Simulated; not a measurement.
**Sn: how the settings move a single-point run**

How sensitive is a single-point run of Sn to its settings? A reference run comes first, then one run with altered input.

Method: reference: DFT, PBEsol, all-electron LAPW, scalar-relativistic; levels and slopes on a fine mesh, independent-particle optical spectra.

**What is known from experiment.**

Gray tin (α-Sn): measured properties of the diamond-structure phase

In gray tin each atom is bound covalently to four tetrahedral neighbours in the diamond structure (Fd-3m), and reference works give a cubic lattice constant of 6.4892 Å at room temperature [4] and a density of 5.75 g/cm³ [7]. This open structure is the stable one only below the transition to metallic white tin at 286.2 K, so gray tin at room temperature is metastable.

The two phases lie close in energy. Forming gray tin from white tin at the transition has a compiled enthalpy of −2.25 kJ/mol [2]. That figure includes the thermal and zero-point energies of both phases, whose difference is not negligible beside so small a quantity, and it should not be equated with a static energy difference.

The lattice vibrations were measured on a bulk crystal at 90 K by inelastic neutron scattering, and the frequencies are quoted here from a compilation. The optical mode at Γ lies at 6.00 ± 0.06 THz [1]. At X the modes are TA 1.25 ± 0.06, LA/LO 4.67 ± 0.06 and TO 5.51 ± 0.08 THz; at L they are TA 1.00 ± 0.04, LA 4.15 ± 0.04, LO 4.89 ± 0.08 and TO 5.74 ± 0.12 THz [1]. The compiled molar heat capacity at constant pressure is 19.09 J/(mol K) at 100 K [1] and 25.656 J/(mol K) at the transition [2]. A compiled standard entropy of 44.8 J/(mol K) [8] is slightly above the usual value, near 44.

The bonding leaves no gap between filled and empty states: the compiled band gap at 300 K is 0.0 eV [6], as expected of a zero-gap semimetal. The light electron at Γ8 has a density-of-states mass of 0.0236 ± 0.0002 m₀ at 1.3 K [10]. Interband magnetoreflection gives hole masses of 0.195 m₀ at Γ8 and 0.058 m₀ at Γ7 [10]. Infrared reflectance at room temperature gives a high-frequency dielectric constant of 24 [9].

At higher energies, reflectance shows a valence-band splitting of 0.47 eV in the E1 peak [14]. The same compilation places the X4 to X1 transition at 3.5 eV at room temperature [14], but this is an old assignment of the E2 peak, and the number is safer as a peak position than as a level separation at X.

One value comes from a strained film. For 20 nm of α-Sn grown by molecular-beam epitaxy on InSb(100), under about 0.22 % in-plane compression, conversion electron Mössbauer spectroscopy at room temperature gives a ¹¹⁹Sn isomer shift of 2.13 ± 0.01 mm/s relative to SnO₂ [5]. The α-Sn peak dominates the spectra, with a small SnO₂ peak beside it [5].

Some values filed under gray tin belong to white tin and are no test of the diamond structure. Among them are the superconducting critical temperature of 3.722 ± 0.001 K [13], the resistivity of 11.4 × 10⁻⁶ Ω cm at 20 °C [11] and the sublimation enthalpy of 301.2 ± 1.7 kJ/mol at 298.15 K [3]. A linear expansion coefficient of 21.2 × 10⁻⁶ /K at room temperature [12] probably belongs there too, since gray tin expands far less.

Sources

[1] a printed reference work, on heat capacities and phonon frequencies of group IV semiconductors
[2] a printed reference work, on thermodynamic properties of polymorphic elements and minerals
[3] a printed reference work, on standard thermochemical values of elements and compounds
[4] a printed reference work, on crystal structure and properties of common semiconductors
[5] "Structural and electronic properties of the pure and stable elemental 3D topological Dirac semimetal $\alpha$-Sn" (2019, arXiv:1912.01470)
[6] a printed reference work, on band gaps and properties of common semiconductors
[7] a printed reference work, on properties of elemental and III-V semiconductors
[8] a printed reference work, on standard thermodynamic properties of inorganic and organic substances
[9] a printed reference work, on dielectric, optical and structural data of semiconductors
[10] a printed reference work, on effective masses and transport in group IV semiconductors
[11] a printed reference work, on electrical resistivities of metals, alloys and insulators
[12] a printed reference work, on dielectric and thermal expansion data for electronic materials
[13] a printed reference work, on critical temperatures and properties of superconducting elements
[14] a printed reference work, on interband reflectance and modulation spectroscopy of semiconductors

This is context; the session makes no direct comparison.

### Step 1. The system as given

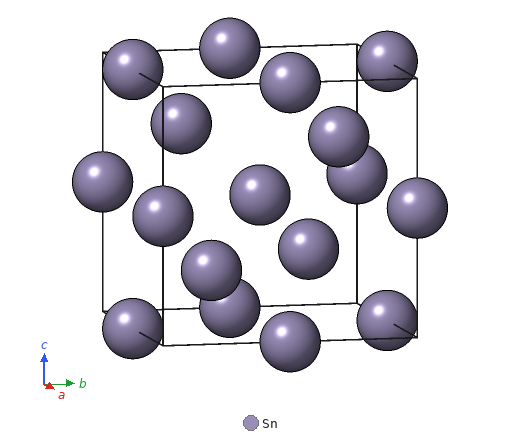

Start, viewed slightly off an axis; tin purple. The cell drawn here is the conventional one.

Structure file:

```
Sn
1.0
     0.00000    3.27053    3.27053
     3.27053    0.00000    3.27053
     3.27053    3.27053    0.00000
Sn
2
Direct
  0.50000 0.50000 0.50000
  0.75000 0.75000 0.75000
```

### Step 2. Baseline

input.yaml reads:

```yaml
crystal:
  lattice:
    - [0.0, 3.27053386178, 3.27053386178]
    - [3.27053386178, 0.0, 3.27053386178]
    - [3.27053386178, 3.27053386178, 0.0]
  atoms:
    - { symbol: Sn, position: [0.5, 0.5, 0.5] }
    - { symbol: Sn, position: [0.75, 0.75, 0.75] }
kpoints:
  mp_grid: { grid: [10, 10, 10] }
scf:
  occupations: { method: fermi_dirac, width: 0.05 }
hamiltonian:
  xc: pbesol
  pseudopotentials: { kind: all_electron, lapw: { basis_error: 0.001 } }
output:
  forces: true
  stress: true
  eigenvalues: true
  eigenstates:
    nscf_kmesh: { grid: [16, 16, 16] }
    de_dk: true
    e_range: [-14, 14]
  optics:
    e_range: [0, 20]
    de: 0.2
    sigma: 0.2
    bands: { spectra_wanted_up_to: 20 }
    nscf_kmesh: { grid: [16, 16, 16] }
    drude_damping: 0.05
checkpoint:
  write: ck
  write_wavefunctions: false
```

The run is started by

```sh
dft run input.yaml --threads 1 --pin off --max-ram 3072MiB --backend cpu --events-out ev --progress --plain --runs-dir out
```

The main lines of its log:

```text
[...]
Basis set: ecut = 249.6547392253578 eV, 609 PW (Γ), exchange–correlation at level 2
[...]
k-points: 47 of 1000
[...]
SCF iter   1: F=—  HF=-336030.073267 eV  |F-HF|=—  |Δ(HF+E_count)|=         —  Δρ=1.76e-2  dr2=2.71e-1  ethr=6.10e-4  ⟨swp⟩=2.9  Hψ=8212  notcnv=0
preconditioner: auto → Kerker (q_TF=auto, 2.525 Å⁻¹)  [metal: Δε(μ)=0.063 eV  Ē_g=20.629 eV  σ=0.050 eV  W_gap=0.30  n_scr=14 (ndim 8)  ℏωp=23.5 eV  f_vac=0.126  D(μ)=0.24/eV (n_scr^D=0)]
SCF iter   2: F=—  HF=-336030.038451 eV  |F-HF|=—  |Δ(HF+E_count)|=   3.48e-2  Δρ=1.23e-2  dr2=1.68e-1  ethr=6.10e-4  ⟨swp⟩=2.0  Hψ=3531  notcnv=0
[...]
SCF iter  10: F=—  HF=-336030.000931 eV  |F-HF|=—  |Δ(HF+E_count)|=   7.86e-9  Δρ=5.82e-7  dr2=2.54e-10  ethr=6.67e-12  ⟨swp⟩=3.0  Hψ=3718  notcnv=0
SCF iter  11: F=-336030.000931 eV  HF=-336030.000931 eV  |F-HF|=2.91e-10  |Δ(HF+E_count)|=  4.66e-10  Δρ=7.51e-8  dr2=2.90e-12  ethr=2.10e-12 (applied; sched 1.00e-12)  ⟨swp⟩=3.0  Hψ=3627  notcnv=0
[...]
SCF converged after 11 iterations
Free energy (F): -336030.000931 eV
[...]
E sigma→0 (E₀):  -336029.999753 eV
[...]
Fermi energy:    9.627925 eV
[...]
  P = ⅓ Tr σ = -0.0035 GPa (-0.035 kbar)
[...]
```

Wall time 99 s (1 thread of Intel Xeon Platinum 8488C (Sapphire Rapids), shared host); peak memory 0.58 GiB.

### Step 3. Changing settings: occupations.method cold, occupations.width 0.005, mixing.algorithm broyden, mixing.beta 0.9

input.yaml, as its differences from that of step 2:

```diff
@@ -11,3 +11,4 @@
 scf:
-  occupations: { method: fermi_dirac, width: 0.05 }
+  occupations: { method: cold, width: 0.005 }
+  mixing: { algorithm: broyden, beta: 0.9 }
 hamiltonian:
```

The run is started by

```sh
dft run input.yaml --threads 1 --pin off --max-ram 3072MiB --backend cpu --events-out ev --progress --plain --runs-dir out
```

The log of the run (excerpt; [...] marks lines left out):

```text
LAPW: plane waves up to 8.095 Å⁻¹, error target 1.0e-3 eV per atom; small_component_spin mean_spin; Sn in spheres of 1.416 Å, 22 of its electrons in bands, Dirac shells [] (how accurate: hamiltonian.pseudopotentials.lapw.basis_error, Limitations)
[...]
Pseudopotentials: kind: all_electron
Pseudopotential: Sn, LAPW, valence charge 22, lapw/all_electron/scalar/gaussian/Sn, Koelling and Harmon's equation, gaussian nucleus
Functional definition: PBEsol
[...]
Crystal: 2 atoms, lattice volume = 69.966 Å³
Basis set: ecut = 249.6547392253578 eV, 609 PW (Γ), exchange–correlation at level 2
Bands: 27, of which v1, the nominal top of the filled ones, is band 22 counted from 1 (21 counted from 0)
Symmetry: 48 space group operations
Space group: Fd-3m (ITA 227), of the structure as read, at distance tolerance 4.1e-5 Å
k-points: 47 of 1000
[...]
SCF iter   1: F=—  HF=-336030.072292 eV  |F-HF|=—  |Δ(HF+E_count)|=         —  Δρ=1.77e-2  dr2=2.73e-1  ethr=6.15e-4  ⟨swp⟩=2.9  Hψ=8209  notcnv=0
[...]
the basis was enlarged: its passes take 83.4 KiB over the memory plan, 1 of 1 planned eigensolver slots
[...]
SCF iter  10: F=-336029.999341 eV  HF=-336029.999341 eV  |F-HF|=2.33e-10  |Δ(HF+E_count)|=  1.16e-10  S|Δr|=    0.00e0  Δρ=9.11e-8  dr2=1.07e-12  ethr=2.02e-12 (applied; sched 1.00e-12)  ⟨swp⟩=2.0  Hψ=3524  notcnv=0
[...]
NSCF: frozen V_eff on 145 k-points
NSCF: frozen V_eff on 145 k-points
SCF converged after 10 iterations
Stability not checked: this state was not tested for a lower state beside it, because cold or Methfessel-Paxton smearing, or corrected tetrahedra, fill the levels in a way that the test cannot read (fill_not_monotonic; see scf.lower_state_search)
Free energy (F): -336029.999341 eV
[...]
E sigma→0 (E₀):  -336029.999342 eV
Entropy (-TS):   0.000002 eV (0.001 meV/atom)
Fermi energy:    9.571750 eV
[...]
--- Forces (eV/Å), atoms counted from 1 ---
  atom   1  Sn    -0.00000000     0.00000000     0.00000000
  atom   2  Sn     0.00000000     0.00000000     0.00000000
[...]
--- Stress (GPa, compression-positive) ---
       -0.035278       0.000000      -0.000000
        0.000000      -0.035278      -0.000000
       -0.000000      -0.000000      -0.035278
  P = ⅓ Tr σ = -0.0353 GPa (-0.353 kbar)
--- Band table (eV; the first three rows and the last of 47) ---
[...]
--- Fermi surface from the table of eigenstates, both spin states counted (twice the sheets' area in a run without spin) ---
  How far the three rows differ hints at the mesh's error and does not bound it.
  reading                E - E_F (eV)   area (Å⁻²)  resistivity times mean free path along x, y, z (Ω·m²), under one mean free path over the surface
  by tetrahedra                0.1128        0.686  4.4541e-14  4.4541e-14  4.4541e-14
  by the states' slopes        0.0960        1.460  2.0940e-14  2.0940e-14  2.0940e-14
  on every second point  not read: on its mesh, or on one of the eight of every second point, the electrons fill whole bands (an insulator's do; a metal wants a denser output.eigenstates.nscf_kmesh)
```

It took 92 s on 1 thread of Intel Xeon Platinum 8488C (Sapphire Rapids), shared host; peak memory 0.56 GiB.

Changing the smearing and mixing hardly moves the energy: +0.2 meV/atom.

### Step 4. Comparison

```tsv
run	ending	energy change	pressure (GPa)	gap (eV)	force (eV/Å)	cycles	time
reference	converged	0	0.0	0.00	0.00	-	99 s
1: occupations.method cold, occupations.width 0.005, mixing.algorithm broyden, mixing.beta 0.9	converged	+0.2 meV/atom (σ→0)	0.0	0.00	0.00	10	92 s
```

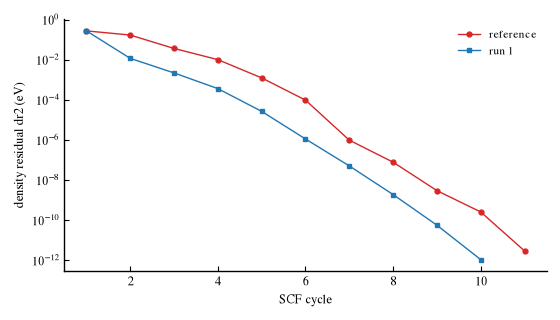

Residual by cycle in the longest SCF loop of each run; runs are numbered as in the table.

Changing the smearing and mixing leaves the energy as it was (+0.2 meV/atom).
